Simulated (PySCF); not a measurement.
# One shape, several levels: quartet NO2

Wanted: a comparison of 6 runs (U-revPBE/cc-pVTZ, U-wB97M-V/cc-pVTZ, UBHLYP/cc-pVTZ, UM06-L/cc-pVTZ, UPBE0/cc-pVTZ, UCCSD(T)/cc-pVTZ) of quartet NO2. Input form: a Python script.

The calculation is run with PySCF 2.14.0.

3 further runs of the same task are left out: 3 set aside as unsound or not needed.

**Experimental background.**

Nitrogen dioxide is a bent molecule. In the gas phase, a compiled structure gives an N–O bond length of 1.188 ± 0.005 Å and an O–N–O angle of 134.10 ± 0.25° [4].

Its compiled enthalpy of formation from the elements, for the ideal gas at 0 K, is 8.59 ± 0.2 kcal/mol [1]. At 298 K, reference works give 34.23 ± 0.5 kJ/mol [2] and 7.93 kcal/mol [3]. The second of these is about 33 kJ/mol, so the two differ by roughly 1 kJ/mol, more than the uncertainty attached to the first. The molar heat capacity of the gas at constant volume is listed as 6.9 cal/(mol K) at room temperature [8].

The first adiabatic ionisation energy is 9.586 ± 0.002 eV [6] and the electron affinity 2.273 eV [7], both compiled values. The gas-phase proton affinity is tabulated as 591.0 kJ/mol [5]. For the oxygen 1s level, a compilation of gas-phase photoelectron data gives a binding energy of 541.3 eV [11].

The permanent electric dipole moment is listed as 0.316 × 10⁻¹⁸ esu cm, and the mean polarisability volume as 30.2 × 10⁻²⁵ cm³ [9].

In the near infrared, the ν₁+3ν₃ combination band of the main isotopologue, ¹⁶O¹⁴N¹⁶O, is centred at 5984.7 cm⁻¹, a value quoted from earlier work [10]. The same band of ¹⁸O¹⁴N¹⁸O was first observed at 5854 cm⁻¹, with a Fourier-transform spectrometer coupled to an optical cavity that lengthens the absorption path [10]. That measurement was made at room temperature on a gas mixture at a total pressure of 8.2 mbar, prepared by oxygen exchange between NO₂ and H₂¹⁸O [10]. Replacing both oxygen atoms thus lowers the band centre by about 131 cm⁻¹. Because of anharmonicity, both centres lie below the corresponding sums of harmonic wavenumbers.

Sources

[1] a printed reference work, on enthalpies of formation of small gas molecules
[2] a printed reference work, on thermodynamic properties of minerals and nitrogen compounds
[3] a printed reference work, on thermochemical properties of nickel, niobium and nitrogen compounds
[4] a printed reference work, on bond lengths and angles of inorganic molecules
[5] a printed reference work, on gas-phase proton affinities and ionisation energies
[6] a printed reference work, on ionisation energies of gas-phase atoms and small molecules
[7] a printed reference work, on electron affinities and ionization of atoms and molecules
[8] a printed reference work, on kinetic theory and specific heats of gases
[9] a printed reference work, on physical properties of adsorbate gases and vapors
[10] "Experimental observation of the ν1+3ν3 combination bands of 16O14N18O and 18O14N18O in the near infrared spectral region" (2024, doi:10.1016/j.heliyon.2024.e24853)
[11] a printed reference work, on core-level binding energies from photoelectron spectroscopy

The runs below aren't set against these values.

## (1) Starting point

NO2: 3 atoms, total charge 0, spin state quartet. As SMILES of the parent species, `[O]N=O`. The shape is that of a PBE0-D4/def2-TZVP optimisation. That shape belongs to the parent species and isn't relaxed for this state.

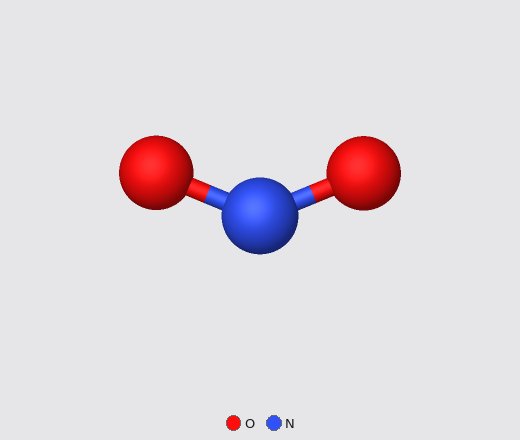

The structure, seen from a chosen angle (oxygen red, nitrogen blue).

## (2) The energy at U-revPBE/cc-pVTZ (run 1)

Input file input.py:

```python
from pyscf import gto, dft

molecule = gto.Mole()
molecule.atom = '''
O    0.209760  -1.082190   0.000620
N   -0.265470  -0.009110  -0.145890
O    0.055690   1.091300   0.145270
'''
molecule.max_memory = 1860
molecule.basis = 'cc-pvtz'
molecule.verbose = 3
molecule.spin = 3
molecule.build()

calc0 = dft.UKS(molecule)
calc0.xc = 'revpbe'
calc0.conv_tol = 1e-10
calc0.grids.level = 5
calc0.kernel()
if not calc0.converged:
    calc0 = calc0.newton().run(calc0.mo_coeff, calc0.mo_occ)

e_tot = calc0.e_tot
print(f'total energy: {e_tot:.8f} hartree')
```

Started as:

```console
$ OMP_NUM_THREADS=1 python input.py
```

The log of the run:

```text
WARN: HOMO -0.0916876821846486 >= LUMO -0.363718866873126

WARN: HOMO -0.120159504709717 >= LUMO -0.249916974123026

WARN: HOMO -0.105313659031955 >= LUMO -0.286283752048552

WARN: HOMO -0.117182745408131 >= LUMO -0.286202168026632

WARN: HOMO -0.113892925591218 >= LUMO -0.282516860743376

WARN: HOMO -0.114593295321825 >= LUMO -0.283021398152357

WARN: HOMO -0.114411871327368 >= LUMO -0.28282765668431

WARN: HOMO -0.114452561468317 >= LUMO -0.282864459902978

WARN: HOMO -0.114461108718679 >= LUMO -0.282871982680291

WARN: HOMO -0.114458720866397 >= LUMO -0.282868524419419

WARN: HOMO -0.114458322383177 >= LUMO -0.282868364949794

WARN: HOMO -0.114458184677733 >= LUMO -0.282868608333155

converged SCF energy = -204.940361570098  <S^2> = 3.7555362  2S+1 = 4.0027671
total energy: -204.94036157 hartree
```

Run time: 13 s. Hardware: 1 thread of Arm Neoverse V2, shared host; peak memory 0.44 GiB.

## (3) The energy at U-wB97M-V/cc-pVTZ (run 2)

Input file input.xyz:

```xyz
3
NO2
O      0.209760    -1.082190     0.000620
N     -0.265470    -0.009110    -0.145890
O      0.055690     1.091300     0.145270
```

Input file input.py:

```python
from pyscf import gto, dft

mol = gto.M(
    atom='input.xyz',
    charge=0,
    spin=3,
    max_memory=1860,
    verbose=4,
    basis='cc-pvtz',
)

mf = dft.UKS(mol, xc='wb97m-v')
mf.conv_tol = 1e-10
mf.grids.level = 5
mf.nlcgrids.level = 1
mf.kernel()
if not mf.converged:
    mf = mf.newton().run(mf.mo_coeff, mf.mo_occ)

energy = mf.e_tot
print(f'total energy: {energy:.8f} hartree')
```

Started as:

```console
$ OMP_NUM_THREADS=1 python input.py
```

The log of the run:

```text
PySCF version 2.14.0

[INPUT] num. atoms = 3
[INPUT] num. electrons = 23
[INPUT] charge = 0
[INPUT] spin (= nelec alpha-beta = 2S) = 3
[INPUT] symmetry False subgroup None
[INPUT] Mole.unit = angstrom
[INPUT] Symbol           X                Y                Z      unit          X                Y                Z       unit  Magmom
[INPUT]  1 O      0.209760000000  -1.082190000000   0.000620000000 AA    0.396388951889  -2.045042714743   0.001171630197 Bohr   0.0
[INPUT]  2 N     -0.265470000000  -0.009110000000  -0.145890000000 AA   -0.501665594288  -0.017215404995  -0.275692144313 Bohr   0.0
[INPUT]  3 O      0.055690000000   1.091300000000   0.145270000000 AA    0.105238847877   2.062258119738   0.274520514116 Bohr   0.0

[... 51 lines left out ...]
WARN: HOMO -0.0421656301265667 >= LUMO -0.405563331811733
[... 54 lines left out ...]
converged SCF energy = -204.931811376175  <S^2> = 3.7595078  2S+1 = 4.0047511
total energy: -204.93181138 hartree
```

Wall time 51 s (1 thread of Arm Neoverse V2, shared host); peak memory 0.49 GiB.

Run 3 isn't shown in full; the table further down has it.

## (4) The energy at UM06-L/cc-pVTZ (run 4)

Input file run.py:

```python
from pyscf import gto, dft

system = gto.M(
    atom='''
O    0.209760  -1.082190   0.000620
N   -0.265470  -0.009110  -0.145890
O    0.055690   1.091300   0.145270
''',
    charge=0,
    verbose=3,
    spin=3,
    max_memory=1860,
    basis='cc-pvtz',
)

ks = dft.UKS(system)
ks.xc = 'm06-l'
ks.conv_tol = 1e-10
ks.grids.level = 5
ks.kernel()
if not ks.converged:
    ks = ks.newton().run(ks.mo_coeff, ks.mo_occ)

energy = ks.e_tot
print('E(%s) = %.9f' % ('M06-L', energy))
```

Started as:

```console
$ OMP_NUM_THREADS=1 python run.py
```

The log of the run:

```text
WARN: HOMO -0.0903009163571724 >= LUMO -0.377939934357775

WARN: HOMO -0.137051452900657 >= LUMO -0.254984938775404

WARN: HOMO -0.117683138826424 >= LUMO -0.280007010200089

WARN: HOMO -0.127264030943179 >= LUMO -0.27446964658934

WARN: HOMO -0.126736678381869 >= LUMO -0.272559121368644

WARN: HOMO -0.126621295667439 >= LUMO -0.27217124787169

WARN: HOMO -0.126721364205208 >= LUMO -0.272244911066382

WARN: HOMO -0.12667035002689 >= LUMO -0.272195709537439

WARN: HOMO -0.126669127980204 >= LUMO -0.272194490334451

WARN: HOMO -0.126677494718495 >= LUMO -0.272202512000762

WARN: HOMO -0.12667530521597 >= LUMO -0.272200916339779

WARN: HOMO -0.126675346353071 >= LUMO -0.272201008042014

converged SCF energy = -204.957553427725  <S^2> = 3.7626705  2S+1 = 4.0063302
E(M06-L) = -204.957553428
```

Run time: 32 s. Hardware: 1 thread of Arm Neoverse V2, shared host; peak memory 0.49 GiB.

Run 5 isn't shown in full; the table further down has it.

## (5) The energy at UCCSD(T)/cc-pVTZ (run 6)

Input file run.py:

```python
from pyscf import gto, scf, cc

system = gto.Mole()
system.atom = '''
O      0.396389    -2.045043     0.001172
N     -0.501666    -0.017215    -0.275692
O      0.105239     2.062258     0.274521
'''
system.unit = 'bohr'
system.spin = 3
system.max_memory = 1860
system.verbose = 4
system.basis = 'cc-pvtz'
system.build()

mf = scf.UHF(system)
mf.conv_tol = 1e-10
mf.kernel()
if not mf.converged:
    mf = mf.newton().run(mf.mo_coeff, mf.mo_occ)

mycc = cc.CCSD(mf, frozen=3)
mycc.kernel()
e_t = mycc.ccsd_t()
e_tot = mycc.e_tot + e_t
print(f'total energy: {e_tot:.8f} hartree')
```

Started as:

```console
$ OMP_NUM_THREADS=1 python run.py
```

The log of the run:

```text
PySCF version 2.14.0

[INPUT] num. atoms = 3
[INPUT] num. electrons = 23
[INPUT] charge = 0
[INPUT] spin (= nelec alpha-beta = 2S) = 3
[INPUT] symmetry False subgroup None
[INPUT] Mole.unit = bohr
[INPUT] Symbol           X                Y                Z      unit          X                Y                Z       unit  Magmom
[INPUT]  1 O      0.209760025459  -1.082190150951   0.000620195691 AA    0.396389000000  -2.045043000000   0.001172000000 Bohr   0.0
[INPUT]  2 N     -0.265470214693  -0.009109785686  -0.145889923633 AA   -0.501666000000  -0.017215000000  -0.275692000000 Bohr   0.0
[INPUT]  3 O      0.055690080500   1.091299936637   0.145270257119 AA    0.105239000000   2.062258000000   0.274521000000 Bohr   0.0

[... 27 lines left out ...]
WARN: HOMO 0.0136762996929356 >= LUMO -0.421562450432379
[... 58 lines left out ...]
converged SCF energy = -204.017433030603  <S^2> = 3.7930602  2S+1 = 4.0214725
[... 12 lines left out ...]
Init t2, MP2 energy = -0.560498789787229
[... 16 lines left out ...]
UCCSD converged
[... 2 lines left out ...]
total energy: -204.62483017 hartree
```

Run time: 2 min. Hardware: 1 thread of Arm Neoverse V2, shared host; peak memory 2.6 GiB.

## (6) Overview of the runs

```tsv
run	level	nlc grid	integration grid	energy (Eh)	dipole moment (D) of the reference	HOMO energy (eV)	⟨S²⟩	wall time
1	U-revPBE/cc-pVTZ	–	5	-204.940362	0.09	-3.11	3.756	13 s
2	U-wB97M-V/cc-pVTZ	1	5	-204.931811	0.02	-7.47	3.760	51 s
3	UBHLYP/cc-pVTZ	–	5	-204.892979	0.03	-7.09	3.770	16 s
4	UM06-L/cc-pVTZ	–	5	-204.957553	0.07	-3.45	3.763	32 s
5	UPBE0/cc-pVTZ	–	5	-204.779990	0.07	-5.15	3.761	15 s
6	UCCSD(T)/cc-pVTZ	–	–	-204.624830	0.09	-10.33	3.793	2 min
```

## (7) What came out

```
                                                         quantity          value
                                              run 6: total energy  -204.62483 Eh
                      run 6: dipole moment (Hartree–Fock density)         0.09 D
run 6: HOMO energy (Hartree–Fock orbitals) (highest over α and β)      -10.33 eV
 run 6: LUMO energy (Hartree–Fock orbitals) (lowest over α and β)        0.06 eV
               run 6: correlation energy (3 core orbitals frozen)     -607.4 mEh
                                            run 6: (T) correction     -22.99 mEh
                         run 6: ⟨S²⟩ of the reference determinant          3.793
                                             run 6: T1 diagnostic          0.027
```

What this shows: Over runs 1, 2, 3, 4, 5 the dipole moment (its size) runs from 0.02 D (U-wB97M-V/cc-pVTZ) to 0.09 D (U-revPBE/cc-pVTZ). Totals of different functionals can't be ranked against each other. All runs together took 4.1 min, the longest 2 min.
